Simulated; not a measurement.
# CH3F (SMILES CF): HSE06/def2-TZVPP

Aim: the vertical singlet–triplet gap of CH3F at HSE06/def2-TZVPP, from 2 runs. 

The calculation is run with an electronic-structure code.

45 further runs of the same task are left out: 45 set aside as unsound or not needed.

**Experimental background.**

The species is fluoromethane, a symmetric top of C₃ᵥ symmetry, and most of the values are compiled ones from reference works. The compiled geometry has a C–F bond of 1.383 Å, a C–H bond of 1.100 Å and an H–C–H angle of 110.6° [6]; a rounded C–F length of 139 pm is also tabulated [10]. Hard X-ray diffraction on the fluid near and above its critical point gave a C–F distance of 1.416 ± 0.008 Å, independent of density [9]. This distance, called an equilibrium one in the source, comes from a Debye-equation fit with a separate displacement parameter [9]. It exceeds the compiled 1.383 Å by 0.033 Å, about four times its stated uncertainty, and is unusually long for this molecule, so it is a poor reference for the free-molecule geometry. The rotational constant B, perpendicular to the symmetry axis, is 25536.12 MHz [8]. An older microwave value of 0.851204 cm⁻¹ [7] is about 0.07% lower on conversion; the former is preferred because it matches the well-established ground-state constant.

The C–F stretch ν₃ of the isolated monomer lies at 1048.6 cm⁻¹ in the infrared [13]. An older compiled value puts the CH₃ deformation ν₂ at 1468 cm⁻¹ [14], but this figure is closer to the degenerate deformation ν₅, which lies slightly above ν₂, so the assignment is doubtful. The electric dipole moment is given as 6.19 × 10⁻³⁰ C m [1], 1.85 D [2] and 1.858 D [3], which agree to within 0.01 D. The mean static polarisability, from the dielectric constant, is 3.30 × 10⁻⁴⁰ C² m² J⁻¹ [1].

Photoelectron spectroscopy gives an adiabatic ionisation energy of 12.54 eV and a vertical one of 13.05 eV for the 2e orbital [4]; another compilation has 12.47 eV for the first ionisation energy [5]. The vertical value is the one to set beside a calculation at the fixed geometry of the neutral molecule. Core-level binding energies from X-ray photoelectron spectroscopy are 293.6 ± 0.2 eV for C 1s and 692.4 ± 0.2 eV for F 1s [11]. The proton affinity is 598.9 kJ/mol [12], and the C–F bond strength, for dissociation into CH₃ and F, is 460 kJ/mol [10]. Relative to a static calculation, anharmonicity lowers the C–F stretch by roughly 20–30 cm⁻¹, zero-point energy lowers the bond strength by roughly 25 kJ/mol, and the dielectric polarisability includes a positive vibrational part beyond the electronic one.

The compiled ¹H NMR shifts of the methyl protons are 4.26 ppm [18], 4.3 ppm [17] and 4.5 ppm [16], and the geminal ²J(H–H) coupling is −9.6 Hz [15]; these are suited only to coarse comparison.

Sources

[1] a printed reference work, on molecular polarisabilities and hyperpolarisabilities of small molecules
[2] a printed reference work, on gas-phase electric dipole moments of small molecules
[3] a printed reference work, on permittivity and dipole moments of gases
[4] a printed reference work, on ionization energies of small gas-phase molecules
[5] a printed reference work, on gas-phase proton affinities and ionisation energies
[6] a printed reference work, on calculated and experimental geometries of small molecules
[7] a printed reference work, on microwave rotational spectroscopy of symmetric top molecules
[8] a printed reference work, on rotational energy levels of symmetric rotor molecules
[9] "The structure of fluid trifluoromethane and methylfluoride" (2000, arXiv:cond-mat/0006157)
[10] a printed reference work, on naming, properties and preparation of alkyl halides
[11] a printed reference work, on core-level binding energies of small gas molecules
[12] a printed reference work, on gas-phase proton affinities of small molecules
[13] a printed reference work, on infrared predissociation spectroscopy of size-selected molecular clusters
[14] a printed reference work, on photoelectron spectra of fluoromethanes and halogenated ethane
[15] a printed reference work, on geminal proton coupling constants in NMR spectroscopy
[16] a printed reference work, on proton NMR chemical shifts of organic groups
[17] a printed reference work, on proton NMR shifts, units and azeotrope tables
[18] a printed reference work, on proton NMR chemical shifts and substituent effects

This is context; the session makes no direct comparison.

## 1. The molecule

CH3F has 5 atoms, charge 0, and is taken as a singlet. As SMILES, `CF`. The shape is that of a PBE0-D4/def2-TZVP optimisation.

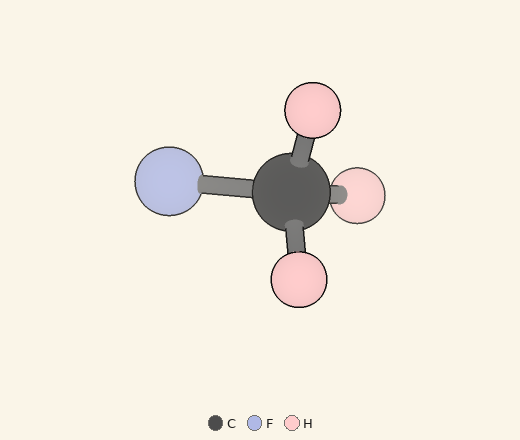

The structure, seen from a chosen angle (carbon dark grey, fluorine light blue, hydrogen pink).

## 2. A single-point energy at HSE06/def2-TZVPP

in.yaml

```yaml
crystal:
  periodic: [false, false, false]
  atoms:
    - symbol: C
      position_ang: [-0.050700, 0.032900, 0.007800]
    - symbol: F
      position_ang: [1.094100, -0.710500, -0.168600]
    - symbol: H
      position_ang: [-0.918700, -0.626900, -0.058000]
    - symbol: H
      position_ang: [-0.104800, 0.796000, -0.772000]
    - symbol: H
      position_ang: [-0.019800, 0.508500, 0.990700]
basis:
  gaussian:
    orbitals: def2-TZVPP
hamiltonian:
  xc: {name: HSE06}
magnetization:
  spin_polarized: false
output:
  orbitals: {seedname: orbitals}
accuracy: high
```

Run with:

```sh
$ dft run in.yaml --threads 1 --pin off --max-ram 3480MiB --events-out events.jsonl --progress --plain --runs-dir runs
```

Log:

```text
Warning: RAYON_NUM_THREADS=1 ignored (pool sized by the plan → 1); use --threads N
Functional definition: HSE06
  name "HSE06"
  parameter a = 0.25
  parameter omega = 0.11/bohr
  exchange = pbe_x - a*pbe_x_sr(omega) + a*exact_x_sr(omega)
  correlation = pbe_c
1796 factors; integrals over basis functions are off by at most 3.2e-9 eV
61 factors; integrals over basis functions are off by at most 1.1e-9 eV
mean field evaluation 1: about -3797.7358 eV, gradient 3.3e1 eV
mean field evaluation 2: about -3797.5828 eV, gradient 3.4e1 eV
mean field evaluation 4: about -3800.0209 eV, gradient 1.5e0 eV
mean field evaluation 8: about -3800.0226 eV, gradient 1.3e-3 eV
mean field evaluation 16: about -3800.0226 eV, gradient 5.0e-8 eV
mean field -3800.02261012 eV, -139.6482551739 hartree, gradient 5.0e-8 eV, S^2 0.000000; 0 other end points of the search recorded, 0 dependent functions left out
reference -3800.02261263 eV, -139.6482552662 hartree; 9, 9 occupied and 95, 95 virtual orbitals, 1796 factors
Total energy: -3800.02261263 eV, -139.6482552662 hartree
```

Wall time 4.2 s (1 thread of Arm Neoverse V1, shared host); peak memory 0.24 GiB.

## 3. The triplet, same level

job.yaml

```yaml
basis:
  gaussian:
    orbitals: def2-TZVPP
crystal:
  periodic: [false, false, false]
  atoms:
    - symbol: C
      position_ang: [-0.050700, 0.032900, 0.007800]
    - symbol: F
      position_ang: [1.094100, -0.710500, -0.168600]
    - symbol: H
      position_ang: [-0.918700, -0.626900, -0.058000]
    - symbol: H
      position_ang: [-0.104800, 0.796000, -0.772000]
    - symbol: H
      position_ang: [-0.019800, 0.508500, 0.990700]
hamiltonian:
  xc: hse06
output:
  orbitals: {seedname: orbitals}
total_charge: 0
accuracy: high
magnetization:
  spin_polarized: true
  initial_magnetization: 2
```

Run with:

```sh
$ dft run job.yaml --threads 1 --pin off --max-ram 3480MiB --events-out events.jsonl --progress --plain --runs-dir runs
```

Log:

```text
Warning: RAYON_NUM_THREADS=1 ignored (pool sized by the plan → 1); use --threads N
Functional definition: HSE06
  name "HSE06"
  parameter a = 0.25
  parameter omega = 0.11/bohr
  exchange = pbe_x - a*pbe_x_sr(omega) + a*exact_x_sr(omega)
  correlation = pbe_c
1796 factors; integrals over basis functions are off by at most 3.2e-9 eV
61 factors; integrals over basis functions are off by at most 1.1e-9 eV
mean field evaluation 1: about -3786.4547 eV, gradient 3.0e1 eV
mean field evaluation 2: about -3780.9638 eV, gradient 4.6e1 eV
mean field evaluation 4: about -3790.6902 eV, gradient 4.0e0 eV
mean field evaluation 8: about -3790.7770 eV, gradient 2.7e-1 eV
mean field evaluation 16: about -3790.7783 eV, gradient 1.7e-2 eV
mean field evaluation 32: about -3790.7798 eV, gradient 2.0e-6 eV
mean field evaluation 64: about -3790.7543 eV, gradient 2.2e0 eV
mean field -3790.78008027 eV, -139.3085984670 hartree, gradient 2.1e-8 eV, S^2 2.004074; 10 other end points of the search recorded, 0 dependent functions left out
reference -3790.78008343 eV, -139.3085985830 hartree; 10, 8 occupied and 94, 96 virtual orbitals, 1796 factors
Total energy: -3790.78008343 eV, -139.3085985830 hartree
```

It took 41 s on 1 thread of Arm Neoverse V1, shared host; peak memory 0.34 GiB.

## 4. Summary of results

At HSE06/def2-TZVPP:

| quantity | value |
| --- | --- |
| singlet: total energy | -139.64826 Eh |
| singlet: HOMO energy | -9.40 eV |
| singlet: LUMO energy | 1.31 eV |
| singlet: HOMO–LUMO gap | 10.71 eV |
| triplet: total energy | -139.30860 Eh |
| triplet: HOMO energy (highest over α and β) | -0.90 eV |
| triplet: ⟨S²⟩ | 2.004 |
| vertical energy of the triplet above the singlet | 9.243 eV |

What this shows: At this shape the triplet lies 9.24 eV (213 kcal/mol) above the singlet.
